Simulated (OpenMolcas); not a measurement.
# CH3F (fluoromethane), step by step

Wanted: the energy (HF/ANO-R0), then the vertical excitations (CASSCF(14,11)/ANO-R1) of CH3F (fluoromethane). 

Program for the calculation: OpenMolcas 26.06.

**What is known from experiment.**

The species is fluoromethane, a symmetric top of C₃ᵥ symmetry, and most of the values are compiled ones from reference works. The compiled geometry has a C–F bond of 1.383 Å, a C–H bond of 1.100 Å and an H–C–H angle of 110.6° [6]; a rounded C–F length of 139 pm is also tabulated [10]. Hard X-ray diffraction on the fluid near and above its critical point gave a C–F distance of 1.416 ± 0.008 Å, independent of density [9]. This distance, called an equilibrium one in the source, comes from a Debye-equation fit with a separate displacement parameter [9]. It exceeds the compiled 1.383 Å by 0.033 Å, about four times its stated uncertainty, and is unusually long for this molecule, so it is a poor reference for the free-molecule geometry. The rotational constant B, perpendicular to the symmetry axis, is 25536.12 MHz [8]. An older microwave value of 0.851204 cm⁻¹ [7] is about 0.07% lower on conversion; the former is preferred because it matches the well-established ground-state constant.

The C–F stretch ν₃ of the isolated monomer lies at 1048.6 cm⁻¹ in the infrared [13]. An older compiled value puts the CH₃ deformation ν₂ at 1468 cm⁻¹ [14], but this figure is closer to the degenerate deformation ν₅, which lies slightly above ν₂, so the assignment is doubtful. The electric dipole moment is given as 6.19 × 10⁻³⁰ C m [1], 1.85 D [2] and 1.858 D [3], which agree to within 0.01 D. The mean static polarisability, from the dielectric constant, is 3.30 × 10⁻⁴⁰ C² m² J⁻¹ [1].

Photoelectron spectroscopy gives an adiabatic ionisation energy of 12.54 eV and a vertical one of 13.05 eV for the 2e orbital [4]; another compilation has 12.47 eV for the first ionisation energy [5]. The vertical value is the one to set beside a calculation at the fixed geometry of the neutral molecule. Core-level binding energies from X-ray photoelectron spectroscopy are 293.6 ± 0.2 eV for C 1s and 692.4 ± 0.2 eV for F 1s [11]. The proton affinity is 598.9 kJ/mol [12], and the C–F bond strength, for dissociation into CH₃ and F, is 460 kJ/mol [10]. Relative to a static calculation, anharmonicity lowers the C–F stretch by roughly 20–30 cm⁻¹, zero-point energy lowers the bond strength by roughly 25 kJ/mol, and the dielectric polarisability includes a positive vibrational part beyond the electronic one.

The compiled ¹H NMR shifts of the methyl protons are 4.26 ppm [18], 4.3 ppm [17] and 4.5 ppm [16], and the geminal ²J(H–H) coupling is −9.6 Hz [15]; these are suited only to coarse comparison.

Sources

[1] a printed reference work, on molecular polarisabilities and hyperpolarisabilities of small molecules
[2] a printed reference work, on gas-phase electric dipole moments of small molecules
[3] a printed reference work, on permittivity and dipole moments of gases
[4] a printed reference work, on ionization energies of small gas-phase molecules
[5] a printed reference work, on gas-phase proton affinities and ionisation energies
[6] a printed reference work, on calculated and experimental geometries of small molecules
[7] a printed reference work, on microwave rotational spectroscopy of symmetric top molecules
[8] a printed reference work, on rotational energy levels of symmetric rotor molecules
[9] "The structure of fluid trifluoromethane and methylfluoride" (2000, arXiv:cond-mat/0006157)
[10] a printed reference work, on naming, properties and preparation of alkyl halides
[11] a printed reference work, on core-level binding energies of small gas molecules
[12] a printed reference work, on gas-phase proton affinities of small molecules
[13] a printed reference work, on infrared predissociation spectroscopy of size-selected molecular clusters
[14] a printed reference work, on photoelectron spectra of fluoromethanes and halogenated ethane
[15] a printed reference work, on geminal proton coupling constants in NMR spectroscopy
[16] a printed reference work, on proton NMR chemical shifts of organic groups
[17] a printed reference work, on proton NMR shifts, units and azeotrope tables
[18] a printed reference work, on proton NMR chemical shifts and substituent effects

This is context; the session makes no direct comparison.

## (1) The system as given

CH3F has 5 atoms, charge 0, and is taken as a singlet. SMILES: `CF`. The shape is that of a PBE0-D4/def2-TZVP optimisation.

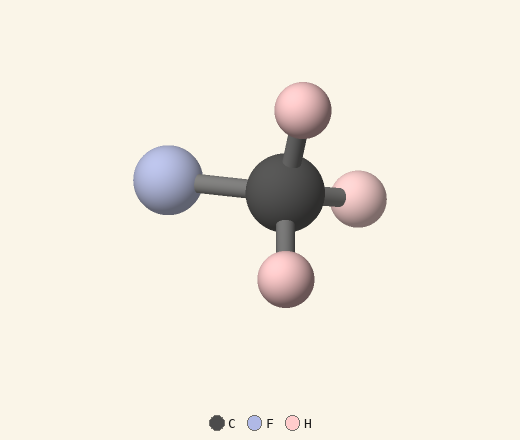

Viewed from a chosen angle; carbon dark grey, fluorine light blue, hydrogen pink.

## (2) A single-point energy at HF/ANO-R0 (sfX2C) (run 1)

The input, step1.input:

```
&GATEWAY
 BasisSet
 C.ANO-R0....
 C1 -0.050700 0.032900 0.007800 angstrom
 End of Basis
 BasisSet
 F.ANO-R0....
 F2 1.094100 -0.710500 -0.168600 angstrom
 End of Basis
 BasisSet
 H.ANO-R0....
 H3 -0.918700 -0.626900 -0.058000 angstrom
 H4 -0.104800 0.796000 -0.772000 angstrom
 H5 -0.019800 0.508500 0.990700 angstrom
 End of Basis
 Finite
 RX2C

&SEWARD

&SCF
 PrOrbitals=1 2
```

Started as:

```sh
export MOLCAS_MEM=1860
pymolcas step1.input > step1.log
```

Output:

```text
--- Start Module: gateway ---
[...]
--- Stop Module: gateway /rc=_RC_ALL_IS_WELL_ ---
--- Start Module: seward ---
[...]
      Basis functions           13
--- Stop Module: seward /rc=_RC_ALL_IS_WELL_ ---
[...]
--- Start Module: scf ---
[...]
       Convergence after   9 Iterations
[...]
::    Total SCF energy                               -138.7697142292
[...]
      Total spin, S                                     0.0000000000
[...]
      Total electronic charge=   18.000000
      Total            charge=   -0.000000
[...]
      Dipole Moment (debye):
      Origin of the operator (angstrom)=    0.5622   -0.3651   -0.0866
                   X= -6.4257E-01               Y=  4.1714E-01               Z=  9.9024E-02           Total=  7.7247E-01
      Quadrupole Moment (debye*angstrom):
[...]
--- Stop Module: scf /rc=_RC_ALL_IS_WELL_ ---
[...]
```

Run time: 2.6 s. Hardware: 1 thread of Intel Xeon Platinum 8259CL at 2.50GHz (Skylake/Cascade Lake), shared host; peak memory 0.37 GiB.

## (3) The vertical excitations at CASSCF(14,11)/ANO-R1 (sfX2C, 6 states averaged) (run 2)

The input, step2.inp:

```
* CH3F CASSCF
&gateway
basisset
C.ANO-R0....
C1 -0.050700 0.032900 0.007800 angstrom
End of Basis
basisset
F.ANO-R0....
F2 1.094100 -0.710500 -0.168600 angstrom
End of Basis
basisset
H.ANO-R0....
H3 -0.918700 -0.626900 -0.058000 angstrom
H4 -0.104800 0.796000 -0.772000 angstrom
H5 -0.019800 0.508500 0.990700 angstrom
End of Basis
finite
rx2c
&seward
&rasscf
fileorb = $CurrDir/step1.ScfOrb
spin = 1
nactel = 14 0 0
inactive = 2
ras2 = 11
ciroot = 6 6 1
orblisting = Nothing
>>> COPY $Project.RunFile RUNFIL1
>>> COPY $Project.RasOrb INPORB
&gateway
basisset
C.ANO-R1....
C1 -0.050700 0.032900 0.007800 angstrom
End of Basis
basisset
F.ANO-R1....
F2 1.094100 -0.710500 -0.168600 angstrom
End of Basis
basisset
H.ANO-R1....
H3 -0.918700 -0.626900 -0.058000 angstrom
H4 -0.104800 0.796000 -0.772000 angstrom
H5 -0.019800 0.508500 0.990700 angstrom
End of Basis
finite
rx2c
&seward
>>> COPY $Project.RunFile RUNFIL2
&expbas
&rasscf
fileorb = $Project.ExpOrb
spin = 1
nactel = 14 0 0
inactive = 2
ras2 = 11
ciroot = 6 6 1
orblisting = NoCore
```

Started as:

```sh
export MOLCAS_MEM=1860
pymolcas step2.inp > step2.log
```

Output:

```text
--- Start Module: gateway ---

                                              &GATEWAY

                       available to each process: 1.9 GB of memory, 1 thread

++    Symmetry information:
      ---------------------

                    Character Table for C1

                             E
                    a        1  x, y, xy, Rz, z, xz, Ry, yz, Rx, I
--

++    Basis set information:
      ----------------------

      Basis set label: C.ANO-R...2S1P.

      Electronic valence basis set:
      ------------------
      Associated Effective Charge   6.000000 au
      Associated Actual Charge      6.000000 au
      Nuclear Model: Finite nucleus - Gaussian distribution
        Gaussian exponent, Xi/bohr**(-2):  6.80775E+08

      Shell  nPrim  nBasis  Cartesian Spherical Contaminant
         s      12       2        X
         p       7       1        X

      Basis set label: F.ANO-R...2S1P.

      Electronic valence basis set:
      ------------------
      Associated Effective Charge   9.000000 au
      Associated Actual Charge      9.000000 au
      Nuclear Model: Finite nucleus - Gaussian distribution
        Gaussian exponent, Xi/bohr**(-2):  5.35469E+08

      Shell  nPrim  nBasis  Cartesian Spherical Contaminant
         s      13       2        X
         p       8       1        X

[... 204 lines left out ...]
      Note: transformation to natural orbitals
[... 13 lines left out ...]
      conf/sym  11111111111     Coeff  Weight
[... 17 lines left out ...]
      conf/sym  11111111111     Coeff  Weight
[... 17 lines left out ...]
      conf/sym  11111111111     Coeff  Weight
[... 27 lines left out ...]
      Natural orbitals and occupation numbers for root  6
[... 25 lines left out ...]
::    RASSCF root number  2 Total energy:   -138.51573218
[... 33 lines left out ...]
      Dipole Moment (debye):
[... 223 lines left out ...]
      Dipole Moment (debye):
[... 197 lines left out ...]
      Natural orbitals for root   2 are written to the RASORB.2 file
[... 5 lines left out ...]
      Spin density orbitals for root   2 are written to the SPDORB.2 file
[... 239 lines left out ...]
      weights                                0.167 0.167 0.167 0.167 0.167 0.167
[... 7 lines left out ...]
      RASSCF algorithm: Conventional
      Maximum number of macro iterations       200
      Maximum number of SX iterations          100
      Threshold for RASSCF energy            1.000E-08
      Threshold for max MO rotation          1.000E-01
      Threshold for max BLB element          1.000E-04
      Level shift parameter                  5.000E-01
      Make Quasi-Newton update
--

      The MO-coefficients are taken from the file:
      step2.ExpOrb
      Title:Basis set expanded orbital file EXPORB

      Total molecular charge    0.00

      ************************************************************************************************************************
      *                                            Wave function control section                                             *
      ************************************************************************************************************************

                                         RASSCF iterations: Energy and convergence statistics
                                         ----------------------------------------------------

          iter iter root      energy       change     param      element    value   shift minimum  type update hh:mm:ss
 Nr of preliminary CI iterations:   6
        1   1   15    0  -138.53920237    0.00E+00   8.26E-02    4  32 1  2.93E-01*  0.00   0.00    SX    NO    0:00:13
        2   6   80    0  -138.85026991   -3.11E-01*  6.08E-02    4  32 1  7.81E-02*  0.00   0.00    SX    NO    0:00:09
        3   3   14    0  -138.87832198   -2.81E-02* -2.73E-02    4  32 1  1.57E-02*  0.00   0.00    SX    NO    0:00:05
[... 36 lines of this table left out ...]
       40  13   21    0  -138.89365910   -1.41E-04* -6.80E-02    5  21 1 -1.48E-03*  0.00   2.50    LS   YES    0:00:11
```

It took 7.8 min on 1 thread of Intel Xeon Platinum 8259CL at 2.50GHz (Skylake/Cascade Lake), shared host.

The run was cut off at its time limit.

## (4) Outcome

| quantity | value |
| --- | --- |
| run 1, HF/ANO-R0: total energy | -138.76971 Eh |
| run 1, HF/ANO-R0: dipole moment | 0.77 D |
| run 1, HF/ANO-R0: HOMO energy | -13.34 eV |
| run 1, HF/ANO-R0: LUMO energy | 5.15 eV |
| run 1, HF/ANO-R0: HOMO–LUMO gap | 18.49 eV |
| run 2, CASSCF(14,11)/ANO-R1 | no result (timeout) |

**Reading.** Mulliken charges (run 1, HF/ANO-R0) run from -0.75 on C1 to +0.28 on H3; they depend strongly on the basis. 1 of the 2 runs did not end normally.
